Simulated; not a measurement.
# TiO2: a test of stability by relaxation and further scans, part 2 of 3

The task, for TiO2: relax the cell, break the symmetry and see whether a relaxation comes back and disturb the structure and relax it again.

DFT r2SCAN, scalar-relativistic, plane waves, PAW. Earlier steps stand in the parts before.

**3. Relaxing cell and atoms**

input.yaml reads:

```yaml
crystal:
  lattice:
    - [-1.8925, 1.8925, 4.757]
    - [1.8925, -1.8925, 4.757]
    - [1.8925, 1.8925, -4.757]
  atoms:
    - { symbol: Ti, position: [0.0, 0.0, 0.0] }
    - { symbol: Ti, position: [0.75, 0.25, 0.5] }
    - { symbol: O, position: [0.2066, 0.2066, 0.0] }
    - { symbol: O, position: [0.9566, 0.4566, 0.5] }
    - { symbol: O, position: [0.5434, 0.0434, 0.5] }
    - { symbol: O, position: [0.7934, 0.7934, 0.0] }
basis:
  ecutwfc: 500
kpoints:
  mp_grid: { grid: [8, 8, 8] }
hamiltonian:
  xc: r2scan
scf:
  occupations: { method: gaussian, width: 0.02 }
output:
  forces: true
  stress: true
  eigenvalues: true
  write_density: true
  write_potential: true
  elf: true
  volumetric_format: npy
relax:
  adjacent_minimum: "off"
  f_tol: 0.005
  max_steps: 80
  cell: { stress_tol: 0.05 }
```

On the command line:

```sh
$ dft run input.yaml --threads 1 --pin off --max-ram 2560MiB --backend cpu --events-out ev --progress --plain --runs-dir out
```

What it wrote:

```text
Warning: RAYON_NUM_THREADS=1 ignored (pool sized by the plan → 1); use --threads N
Engine: dft, x86_64-unknown-linux-gnu
Pseudopotentials: kind: paw
Pseudopotential: Ti, paw, valence charge 12, recommended cutoff 500 eV (meta_gga), Ti.paw
Pseudopotential: O, paw, valence charge 6, recommended cutoff 500 eV (meta_gga), O.paw
Functional definition: r2SCAN
  parameter k0 = 0.174
  parameter k1 = 0.065
  parameter a1 = 4.9479
  exchange = r2scan_x(k0 = k0, k1 = k1, a1 = a1)
  correlation = r2scan_c
Crystal: 6 atoms, lattice volume = 68.150 Å³
Basis set: ecut = 500 eV, 1693 PW (Γ), exchange–correlation on 160×160×160 points (64 copies of the dense FFT grid, shifted against one another)
Bands: 30, of which v1, the nominal top of the filled ones, is band 24 counted from 1 (23 counted from 0)
Symmetry: 16 space group operations
Space group: I41/amd (ITA 141), of the structure as read, at distance tolerance 4.1e-5 Å
k-points: 59 of 512
Non-local potential: Ti, projectors of the file, l = 0: 3, l = 1: 2, l = 2: 3, l = 3: 1
Non-local potential: O, projectors of the file, l = 0: 2, l = 1: 2, l = 2: 1
PAW form: soft (Blöchl's): semilocal exchange-correlation on the pseudo side does not see the compensation charge
PAW frozen core: Ti, regenerated for the run's functional (the file was generated under x = pbe(κ = 0.804, μ = 0.2195149727645171), c = pbe(β = 0.06672455060314922))
PAW frozen core: O, regenerated for the run's functional (the file was generated under x = pbe(κ = 0.804, μ = 0.2195149727645171), c = pbe(β = 0.06672455060314922))
PAW one-centre angular grid: Ti, 590 points (default); XC on 160 Gauss nodes
PAW one-centre angular grid: O, 302 points (default); XC on 160 Gauss nodes
Initial density: superposition of atomic densities (neutral atoms: chi_scale 0, normalization atom), corrected by the library's trained network
Initial wavefunctions: pseudopotential atomic-orbital guess
Functional: x = r2scan, c = r2scan; τ floored in thin density (d = 2e-4 eV/Å³)
SCF iter   1: F=—  HF=-7292.627696 eV  |F-HF|=—  |Δ(HF+E_count)|=         —  Δρ=2.69e-2  dr2=5.76e-1  dr2_τ=4.02e-1  ethr=1.77e-3  ⟨swp⟩=5.9  Hψ=7412  notcnv=0
preconditioner: auto → none  [insulator: Δε(μ)=3.113 eV  Ē_g=10.830 eV  σ=0.020 eV  W_gap=1.00  n_scr=14 (ndim 8)  ℏωp=25.4 eV  f_vac=0.104  D(μ)=0.00/eV (n_scr^D=0)  ε∞_Penn≈6.5]
SCF iter   2: F=—  HF=-7292.812331 eV  |F-HF|=—  |Δ(HF+E_count)|=   1.85e-1  Δρ=3.60e-2  dr2=8.32e-1  dr2_τ=1.00e-1  ethr=1.20e-3  ⟨swp⟩=2.9  Hψ=3955  notcnv=0  defer=102
SCF iter   3: F=—  HF=-7292.653852 eV  |F-HF|=—  |Δ(HF+E_count)|=   1.58e-1  Δρ=6.17e-3  dr2=9.95e-3  dr2_τ=1.25e-3  ethr=1.20e-3  ⟨swp⟩=2.0  Hψ=2628  notcnv=0  defer=102
SCF iter   4: F=—  HF=-7292.655100 eV  |F-HF|=—  |Δ(HF+E_count)|=   1.25e-3  Δρ=2.20e-3  dr2=3.61e-3  dr2_τ=2.36e-4  ethr=2.07e-5  ⟨swp⟩=2.3  Hψ=2771  notcnv=0  defer=102
SCF iter   5: F=—  HF=-7292.654422 eV  |F-HF|=—  |Δ(HF+E_count)|=   6.77e-4  Δρ=2.75e-4  dr2=3.37e-5  dr2_τ=3.04e-6  ethr=7.53e-6  ⟨swp⟩=2.0  Hψ=2627  notcnv=0  defer=102
SCF iter   6: F=—  HF=-7292.654435 eV  |F-HF|=—  |Δ(HF+E_count)|=   1.25e-5  Δρ=3.86e-5  dr2=4.69e-7  dr2_τ=8.35e-8  ethr=7.01e-8  ⟨swp⟩=2.0  Hψ=2536  notcnv=0  defer=100
SCF iter   7: F=—  HF=-7292.654435 eV  |F-HF|=—  |Δ(HF+E_count)|=   2.92e-7  Δρ=2.70e-5  dr2=6.47e-7  dr2_τ=1.91e-8  ethr=2.08e-10  ⟨swp⟩=13.8  Hψ=12371  notcnv=0
SCF iter   8: F=-7292.654435 eV  HF=-7292.654435 eV  |F-HF|=5.60e-9  |Δ(HF+E_count)|=   1.15e-7  Δρ=2.78e-6  dr2=6.61e-9  dr2_τ=7.23e-11  ethr=2.08e-10  ⟨swp⟩=7.6  Hψ=11429  notcnv=0
SCF 1 converged in 8 iterations: F = -7292.654435 eV  dr2 = 6.61e-9
relax step   1: F+E_penalty+E_count = -7292.65443494 eV  Δ(F+E_penalty+E_count) = +0.000e0 eV  max|allowed force component| = 2.515e-1 eV/Å  Δτ_max = 0.0000 Å  P = +1.315 GPa  Ω = 68.150 Å³  (8 SCF iters, dr2 threshold 1.00e-7 eV, accepted)
Crystal: 6 atoms, lattice volume = 68.327 Å³
Initial density: handed on by an earlier stage of this run
Initial wavefunctions: those handed on with the density
iter 1 solved again at ethr=1.28e-6 eV; its pass at ethr=3.10e-3 eV (dr2=6.16e-4 eV) is discarded
SCF iter   1: F=—  HF=-7292.659812 eV  |F-HF|=—  |Δ(HF+E_count)|=         —  Δρ=9.80e-4  dr2=6.10e-4  dr2_τ=5.77e-3  ethr=1.28e-6  ⟨swp⟩=2.2  Hψ=9766  notcnv=0
preconditioner: auto → none  [insulator: Δε(μ)=2.565 eV  Ē_g=10.316 eV  σ=0.020 eV  W_gap=1.00  n_scr=14 (ndim 8)  ℏωp=25.4 eV  f_vac=0.104  D(μ)=0.00/eV (n_scr^D=0)  ε∞_Penn≈7.1]
SCF iter   2: F=—  HF=-7292.660233 eV  |F-HF|=—  |Δ(HF+E_count)|=   4.21e-4  Δρ=3.73e-4  dr2=7.08e-5  dr2_τ=1.11e-5  ethr=1.27e-6  ⟨swp⟩=2.0  Hψ=2772  notcnv=0
SCF iter   3: F=—  HF=-7292.660247 eV  |F-HF|=—  |Δ(HF+E_count)|=   1.39e-5  Δρ=3.84e-4  dr2=1.02e-4  dr2_τ=1.02e-5  ethr=1.48e-7  ⟨swp⟩=2.3  Hψ=2980  notcnv=0
SCF iter   4: F=—  HF=-7292.660227 eV  |F-HF|=—  |Δ(HF+E_count)|=   1.94e-5  Δρ=9.81e-5  dr2=2.49e-6  dr2_τ=4.18e-7  ethr=1.48e-7  ⟨swp⟩=2.0  Hψ=2485  notcnv=0
SCF iter   5: F=-7292.660228 eV  HF=-7292.660228 eV  |F-HF|=8.51e-8  |Δ(HF+E_count)|=   8.85e-7  Δρ=2.14e-5  dr2=8.06e-8  dr2_τ=2.26e-8  ethr=1.25e-9  ⟨swp⟩=10.3  Hψ=12514  notcnv=0
SCF 2 converged in 5 iterations: F = -7292.660228 eV  dr2 = 8.06e-8
relax step   2: F+E_penalty+E_count = -7292.66022834 eV  Δ(F+E_penalty+E_count) = -5.793e-3 eV  max|allowed force component| = 1.272e-1 eV/Å  Δτ_max = 0.0053 Å  P = +0.364 GPa  Ω = 68.327 Å³  energy of the carried Pulay correction = -1.102e-4 eV  (5 SCF iters, dr2 threshold 6.00e-7 eV, accepted)
Crystal: 6 atoms, lattice volume = 68.317 Å³
iter 1 solved again at ethr=9.78e-7 eV; its pass at ethr=3.10e-3 eV (dr2=4.69e-4 eV) is discarded
SCF iter   1: F=—  HF=-7292.662456 eV  |F-HF|=—  |Δ(HF+E_count)|=         —  Δρ=1.02e-3  dr2=6.17e-4  dr2_τ=5.45e-3  ethr=9.78e-7  ⟨swp⟩=2.1  Hψ=10118  notcnv=0
preconditioner: auto → none  [insulator: Δε(μ)=2.552 eV  Ē_g=10.312 eV  σ=0.020 eV  W_gap=1.00  n_scr=14 (ndim 8)  ℏωp=25.4 eV  f_vac=0.101  D(μ)=0.00/eV (n_scr^D=0)  ε∞_Penn≈7.1]
SCF iter   2: F=—  HF=-7292.662862 eV  |F-HF|=—  |Δ(HF+E_count)|=   4.06e-4  Δρ=4.01e-4  dr2=6.76e-5  dr2_τ=6.03e-6  ethr=9.78e-7  ⟨swp⟩=2.1  Hψ=3093  notcnv=0
SCF iter   3: F=—  HF=-7292.662861 eV  |F-HF|=—  |Δ(HF+E_count)|=   7.90e-7  Δρ=2.57e-4  dr2=4.22e-5  dr2_τ=3.82e-6  ethr=1.41e-7  ⟨swp⟩=2.0  Hψ=2714  notcnv=0
SCF iter   4: F=—  HF=-7292.662854 eV  |F-HF|=—  |Δ(HF+E_count)|=   7.57e-6  Δρ=7.60e-5  dr2=1.69e-6  dr2_τ=2.39e-7  ethr=8.79e-8  ⟨swp⟩=2.0  Hψ=2395  notcnv=0
SCF iter   5: F=-7292.662854 eV  HF=-7292.662854 eV  |F-HF|=2.99e-8  |Δ(HF+E_count)|=   6.76e-7  Δρ=1.77e-5  dr2=7.14e-8  dr2_τ=2.25e-8  ethr=1.25e-9  ⟨swp⟩=10.0  Hψ=12252  notcnv=0
SCF 3 converged in 5 iterations: F = -7292.662854 eV  dr2 = 7.14e-8
relax step   3: F+E_penalty+E_count = -7292.66285448 eV  Δ(F+E_penalty+E_count) = -2.626e-3 eV  max|allowed force component| = 1.257e-3 eV/Å  Δτ_max = 0.0050 Å  P = +0.066 GPa  Ω = 68.317 Å³  energy of the carried Pulay correction = -1.040e-4 eV  (5 SCF iters, dr2 threshold 6.00e-7 eV, accepted)
Crystal: 6 atoms, lattice volume = 68.360 Å³
iter 1 solved again at ethr=2.46e-8 eV; its pass at ethr=3.10e-3 eV (dr2=1.18e-5 eV) is discarded
SCF iter   1: F=—  HF=-7292.662927 eV  |F-HF|=—  |Δ(HF+E_count)|=         —  Δρ=2.15e-4  dr2=1.52e-5  dr2_τ=3.25e-4  ethr=2.46e-8  ⟨swp⟩=3.0  Hψ=10943  notcnv=0
preconditioner: auto → none  [insulator: Δε(μ)=2.558 eV  Ē_g=10.309 eV  σ=0.020 eV  W_gap=1.00  n_scr=14 (ndim 8)  ℏωp=25.4 eV  f_vac=0.102  D(μ)=0.00/eV (n_scr^D=0)  ε∞_Penn≈7.1]
SCF iter   2: F=—  HF=-7292.663007 eV  |F-HF|=—  |Δ(HF+E_count)|=   7.91e-5  Δρ=1.05e-4  dr2=3.39e-6  dr2_τ=4.09e-7  ethr=2.46e-8  ⟨swp⟩=2.0  Hψ=3186  notcnv=0
SCF iter   3: F=—  HF=-7292.663007 eV  |F-HF|=—  |Δ(HF+E_count)|=   8.55e-7  Δρ=7.33e-5  dr2=3.49e-6  dr2_τ=3.20e-7  ethr=7.05e-9  ⟨swp⟩=2.0  Hψ=2709  notcnv=0
SCF iter   4: F=—  HF=-7292.663007 eV  |F-HF|=—  |Δ(HF+E_count)|=   4.47e-7  Δρ=2.44e-5  dr2=3.50e-7  dr2_τ=4.73e-8  ethr=7.05e-9  ⟨swp⟩=2.0  Hψ=2478  notcnv=0
SCF iter   5: F=-7292.663007 eV  HF=-7292.663007 eV  |F-HF|=4.51e-9  |Δ(HF+E_count)|=   6.82e-9  Δρ=6.75e-6  dr2=1.72e-8  dr2_τ=1.41e-9  ethr=5.98e-10  ⟨swp⟩=8.4  Hψ=10000  notcnv=0
SCF 4 converged in 5 iterations: F = -7292.663007 eV  dr2 = 1.72e-8
relax step   4: F+E_penalty+E_count = -7292.66300700 eV  Δ(F+E_penalty+E_count) = -1.525e-4 eV  max|allowed force component| = 7.864e-3 eV/Å  Δτ_max = 0.0013 Å  P = -0.022 GPa  Ω = 68.360 Å³  energy of the carried Pulay correction = -1.309e-4 eV  (5 SCF iters, dr2 threshold 2.87e-7 eV, accepted)
Crystal: 6 atoms, lattice volume = 68.387 Å³
iter 1 solved again at ethr=4.31e-8 eV; its pass at ethr=3.10e-3 eV (dr2=2.07e-5 eV) is discarded
SCF iter   1: F=—  HF=-7292.662945 eV  |F-HF|=—  |Δ(HF+E_count)|=         —  Δρ=2.87e-4  dr2=2.19e-5  dr2_τ=9.70e-4  ethr=4.31e-8  ⟨swp⟩=3.0  Hψ=10794  notcnv=0
preconditioner: auto → none  [insulator: Δε(μ)=2.567 eV  Ē_g=10.312 eV  σ=0.020 eV  W_gap=1.00  n_scr=14 (ndim 8)  ℏωp=25.4 eV  f_vac=0.103  D(μ)=0.00/eV (n_scr^D=0)  ε∞_Penn≈7.1]
SCF iter   2: F=—  HF=-7292.663092 eV  |F-HF|=—  |Δ(HF+E_count)|=   1.47e-4  Δρ=1.31e-4  dr2=5.12e-6  dr2_τ=6.00e-7  ethr=4.31e-8  ⟨swp⟩=2.0  Hψ=3186  notcnv=0
SCF iter   3: F=—  HF=-7292.663088 eV  |F-HF|=—  |Δ(HF+E_count)|=   4.35e-6  Δρ=4.13e-5  dr2=7.51e-7  dr2_τ=1.49e-7  ethr=1.07e-8  ⟨swp⟩=2.0  Hψ=2583  notcnv=0
SCF iter   4: F=—  HF=-7292.663088 eV  |F-HF|=—  |Δ(HF+E_count)|=   2.61e-7  Δρ=3.63e-5  dr2=8.17e-7  dr2_τ=7.57e-8  ethr=1.56e-9  ⟨swp⟩=2.0  Hψ=2714  notcnv=0
SCF iter   5: F=—  HF=-7292.663088 eV  |F-HF|=—  |Δ(HF+E_count)|=   1.37e-7  Δρ=1.13e-5  dr2=3.08e-8  dr2_τ=2.89e-9  ethr=1.56e-9  ⟨swp⟩=2.0  Hψ=2325  notcnv=0
SCF iter   6: F=-7292.663088 eV  HF=-7292.663088 eV  |F-HF|=2.79e-10  |Δ(HF+E_count)|=   1.50e-8  Δρ=1.82e-6  dr2=1.28e-9  dr2_τ=2.70e-10  ethr=4.07e-11  ⟨swp⟩=8.0  Hψ=9800  notcnv=0
SCF 5 converged in 6 iterations: F = -7292.663088 eV  dr2 = 1.28e-9
relax step   5: F+E_penalty+E_count = -7292.66308800 eV  Δ(F+E_penalty+E_count) = -8.100e-5 eV  max|allowed force component| = 3.040e-3 eV/Å  Δτ_max = 0.0023 Å  P = +0.001 GPa  Ω = 68.387 Å³  energy of the carried Pulay correction = -1.474e-4 eV  (6 SCF iters, dr2 threshold 1.95e-8 eV, accepted)
Basis set: ecut = 500 eV, 1693 PW (Γ), exchange–correlation on 180×180×180 points (64 copies of the dense FFT grid, shifted against one another)
Initial wavefunctions: pseudopotential atomic-orbital guess (no wavefunctions were taken with the density)
iter 1 solved again at ethr=6.29e-9 eV; its pass at ethr=3.10e-3 eV (dr2=3.02e-6 eV) is discarded
SCF iter   1: F=—  HF=-7292.663161 eV  |F-HF|=—  |Δ(HF+E_count)|=         —  Δρ=1.49e-4  dr2=2.87e-7  dr2_τ=1.76e-7  ethr=6.29e-9  ⟨swp⟩=3.9  Hψ=12901  notcnv=0
preconditioner: auto → none  [insulator: Δε(μ)=2.569 eV  Ē_g=10.313 eV  σ=0.020 eV  W_gap=1.00  n_scr=14 (ndim 8)  ℏωp=25.4 eV  f_vac=0.103  D(μ)=0.00/eV (n_scr^D=0)  ε∞_Penn≈7.1]
SCF iter   2: F=—  HF=-7292.663193 eV  |F-HF|=—  |Δ(HF+E_count)|=   3.21e-5  Δρ=7.46e-5  dr2=7.11e-8  dr2_τ=2.23e-6  ethr=5.99e-10  ⟨swp⟩=2.0  Hψ=2686  notcnv=0
SCF iter   3: F=—  HF=-7292.663196 eV  |F-HF|=—  |Δ(HF+E_count)|=   3.27e-6  Δρ=2.42e-6  dr2=3.18e-9  dr2_τ=5.15e-10  ethr=1.48e-10  ⟨swp⟩=2.0  Hψ=2708  notcnv=0
SCF iter   4: F=—  HF=-7292.663196 eV  |F-HF|=—  |Δ(HF+E_count)|=  2.56e-10  Δρ=9.53e-7  dr2=4.88e-10  dr2_τ=1.10e-10  ethr=6.62e-12  ⟨swp⟩=2.1  Hψ=2659  notcnv=0
SCF iter   5: F=-7292.663196 eV  HF=-7292.663196 eV  |F-HF|=3.64e-11  |Δ(HF+E_count)|=  5.09e-11  Δρ=3.81e-7  dr2=2.64e-11  dr2_τ=1.20e-11  ethr=1.00e-12  ⟨swp⟩=4.9  Hψ=8739  notcnv=0
SCF 6 converged in 5 iterations: F = -7292.663196 eV  dr2 = 2.64e-11
relax step   6: F+E_penalty+E_count = -7292.66319612 eV  Δ(F+E_penalty+E_count) = -1.081e-4 eV  max|allowed force component| = 3.033e-3 eV/Å  Δτ_max = 0.0000 Å  P = -0.000 GPa  Ω = 68.387 Å³  stress off target by 2.01e-2 GPa  SCF on the basis re-selected at this cell (its energy is not comparable with the rows above)  (5 SCF iters)
basis re-selected at this cell: Δ(F+E_penalty+E_count) = -1.081e-4 eV, ΔP = -0.001 GPa vs the last step (what re-selecting the basis moved, of the pressure what is left beyond the Pulay correction that the steps carried, after the strain that the cell walked since its last selection, with what the two solves' SCF thresholds leave and, on support functions, any second-order correction that the steps lacked; it is no measure of the basis error at this ecutwfc). The dense FFT grid was sized anew with the basis: this SCF ran on 45×45×45 points, the steps before it on 40×40×40, so part of this shift can come from that change (see relax.cell in the input reference). This SCF's stress stands 2.01e-2 GPa from its target on what of the cell is left free (relax.cell.stress_tol is 5.00e-2 GPa) and its largest allowed force component is 3.03e-3 eV/Å (relax.f_tol is 5.00e-3 eV/Å): within both
SCF converged after 5 iterations
Free energy (F): -7292.663196 eV
Harris-Foulkes:  -7292.663196 eV  (|F-HF|=3.64e-11)
Internal energy: -7292.663196 eV  (E = F + TS)
E sigma→0 (E₀):  -7292.663196 eV
Fermi energy:    8.158776 eV
--- Per-component energies (eV) ---
  E_band       = -507.887058
  E_kinetic    = 1251.720089
  E_local      = -3570.939596  (includes V_loc(G=0)·N_el)
  E_nonlocal   = 191.964183
  E_hartree    = 1382.574813
  E_xc         = -482.714859
  E_vxc        = -693.317843  (∫ρ·V_xc dr)
  E_paw        = -2747.617827  (= ΣΔE_a)
  E_vpaw       = -498.329754  (= ΣTr[D̂ρ^β])
  E_aug_tail   = 0.004416  (compensation charges beyond the density's cutoff)
  E_vtau       = 45.861718  (kinetic-family band-sum trace: ∫τ·v_τ [+ j·A + Jᵃ·Aᵃ] dr)
  E_ewald      = -3317.019736
  E_core_change = -0.634678  (= ΣΔE_core)
  E_smearing   = -0.000000  (= −TS)
  E_closure    = -0.000000  (closes the sum)
  Σ components = -7292.663196   (vs F -7292.663196, Δ=0.00e0)
--- Forces (eV/Å), atoms counted from 1 ---
  atom   1  Ti    -0.00000000     0.00000000     0.00000000
  atom   2  Ti    -0.00000000     0.00000000     0.00000000
  atom   3  O      0.00000000     0.00000000    -0.00303318
  atom   4  O      0.00000000     0.00000000    -0.00303318
  atom   5  O      0.00000000     0.00000000     0.00303318
  atom   6  O      0.00000000     0.00000000     0.00303318
  max |Σ_I F_I| component: 9.32e-18 eV/Å
--- Stress (GPa, compression-positive) ---
        0.009431       0.000000      -0.000000
        0.000000       0.009431       0.000000
        0.000000      -0.000000      -0.020083
  P = ⅓ Tr σ = -0.0004 GPa (-0.004 kbar)
--- Band table (eV; the first three rows and the last of 59) ---
  k-point 0: bands = ["-51.6883", "-51.6296", "-27.0869", "-26.8463", "-26.8463", "-26.7775", "-26.7775", "-26.6915", "-11.7584", "-10.7471", "-10.6214", "-10.2698", "2.8486", "3.0265", "3.0265", "3.3873", "4.8217", "4.8217", "4.8574", "6.0918", "6.1231", "6.1231", "6.4397", "6.4397", "9.4430", "10.1557", "11.3554", "11.3554", "11.3563", "11.3563"]
  k-point 1: bands = ["-51.6855", "-51.6312", "-27.0860", "-26.8757", "-26.8571", "-26.7944", "-26.7777", "-26.6864", "-11.6079", "-10.6554", "-10.5556", "-10.2248", "2.7217", "2.8249", "2.8399", "3.4164", "4.5254", "4.9321", "5.0003", "5.7682", "5.7905", "5.7916", "6.1626", "6.6069", "10.0346", "10.2389", "10.7620", "11.0761", "11.1320", "11.3090"]
  k-point 2: bands = ["-51.6775", "-51.6360", "-27.0837", "-26.9399", "-26.8818", "-26.8357", "-26.7728", "-26.6861", "-11.2143", "-10.4476", "-10.3857", "-10.1204", "2.2642", "2.4950", "2.7448", "3.6104", "4.0082", "4.3256", "4.5246", "4.8926", "5.0546", "5.9247", "6.2920", "6.6796", "10.2669", "10.4211", "10.8401", "11.0205", "11.0794", "11.6191"]
  k-point 58: bands = ["-51.6591", "-51.6591", "-26.8927", "-26.8927", "-26.8686", "-26.8686", "-26.7548", "-26.7548", "-11.1853", "-11.1853", "-10.5348", "-10.5348", "3.1139", "3.1139", "3.1140", "3.1140", "4.8503", "4.8503", "5.5204", "5.5204", "5.6237", "5.6237", "6.7928", "6.7928", "9.7876", "9.7876", "11.1033", "11.1033", "11.6225", "11.6225"]
--- Relaxed structure (5 steps of the walk, 5 accepted, 1 SCFs on fresh bases) ---
  F+E_penalty+E_count = -7292.66319612 eV   max|allowed force component| = 3.033e-3 eV/Å   (the final SCF, on the basis selected at the relaxed cell)
  cell:  # Å, volume = 68.3870 Å³
    - [-1.8889722084630634, 1.8889722084630634, 4.791398933540216]
    - [1.8889722084630634, -1.8889722084630634, 4.791398933540216]
    - [1.8889722084630634, 1.8889722084630634, -4.791398933540216]
  atoms:
    - { symbol: Ti, position: [9.116688437969345e-20, 9.116688437969341e-20, -3.5752419991192e-35] }
    - { symbol: Ti, position: [0.7499999999999999, 0.24999999999999994, 0.49999999999999994] }
    - { symbol: O, position: [0.2073045405052566, 0.2073045405052566, -3.818178026178017e-36] }
    - { symbol: O, position: [0.9573045405052567, 0.4573045405052567, 0.49999999999999994] }
    - { symbol: O, position: [0.5426954594947433, 0.04269545949474335, 0.49999999999999994] }
    - { symbol: O, position: [0.7926954594947432, 0.7926954594947432, -1.2116796179987394e-34] }
```

Run time: 1.8 min. Hardware: 1 thread of Intel Xeon Platinum 8259CL at 2.50GHz (Skylake/Cascade Lake), shared host; peak memory 0.92 GiB.

Step by step:

| step | E - E(step 1) (eV/cell) | largest force component (eV/Å) | pressure (GPa) | volume (Å³) |
| --- | --- | --- | --- | --- |
| 1 | 0.0000 | 0.2515 | 1.31 | 68.15 |
| 2 | -0.0058 | 0.1272 | 0.36 | 68.33 |
| 3 | -0.0084 | 0.0013 | 0.07 | 68.32 |
| 4 | -0.0086 | 0.0079 | -0.02 | 68.36 |
| 5 | -0.0087 | 0.0030 | 0.00 | 68.39 |
| 6 | -0.0088 | 0.0030 | 0.00 | 68.39 |

Step 1 is the start. Step 6 repeats the geometry before it on a plane-wave basis chosen anew for that cell, so its energy need not be comparable with the rows above.

Lengths and angles in the start's conventional setting:

|  | before | after | change |
| --- | --- | --- | --- |
| a (Å) | 3.785 | 3.778 | -0.2 % |
| b (Å) | 3.785 | 3.778 | -0.2 % |
| c (Å) | 9.514 | 9.583 | +0.7 % |
| volume (Å³/atom) | 11.36 | 11.40 | +0.3 % |
| shortest distance (Å) | 1.937 | 1.933 | -0.2 % |
| space group (0.01 Å) | I4_1/amd | I4_1/amd | same |

The run keeps the 16 symmetry operations of the start, so it could not have lowered the symmetry.

The maps below are laid out on this run's own conventional cell (a, b, c = 3.778, 3.778, 9.583 Å).

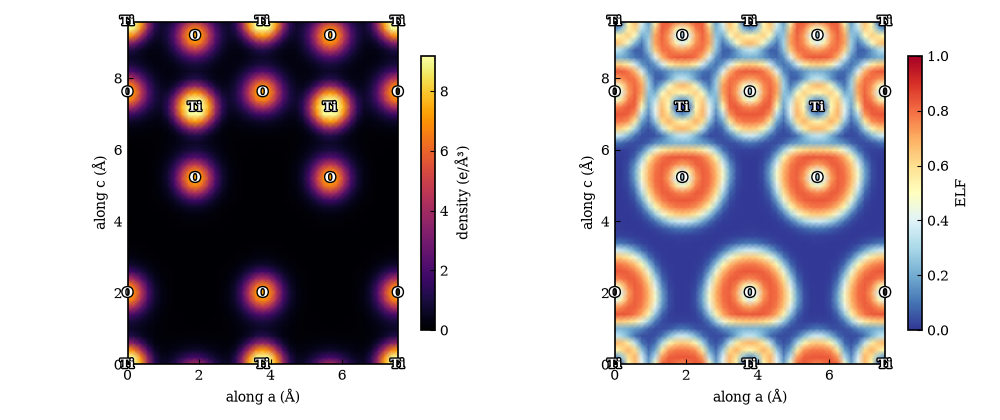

Density (left) and ELF (right) in a lattice plane of the grid's cell (edges 3.78 and 9.58 Å, at 0.000 of the third edge), which holds Ti and O. Only atoms in the plane are labelled. Both are smooth fields of the valence electrons: close to the nuclei they are not physical.

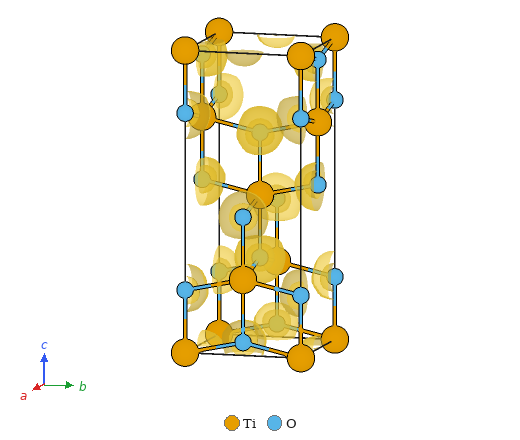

Surface of ELF = 0.78, drawn in one cell.

Maxima of ELF outside the ion cores: 0.84 in the shell around O, 0.6 Å from O.

[end of part 2 of 3]
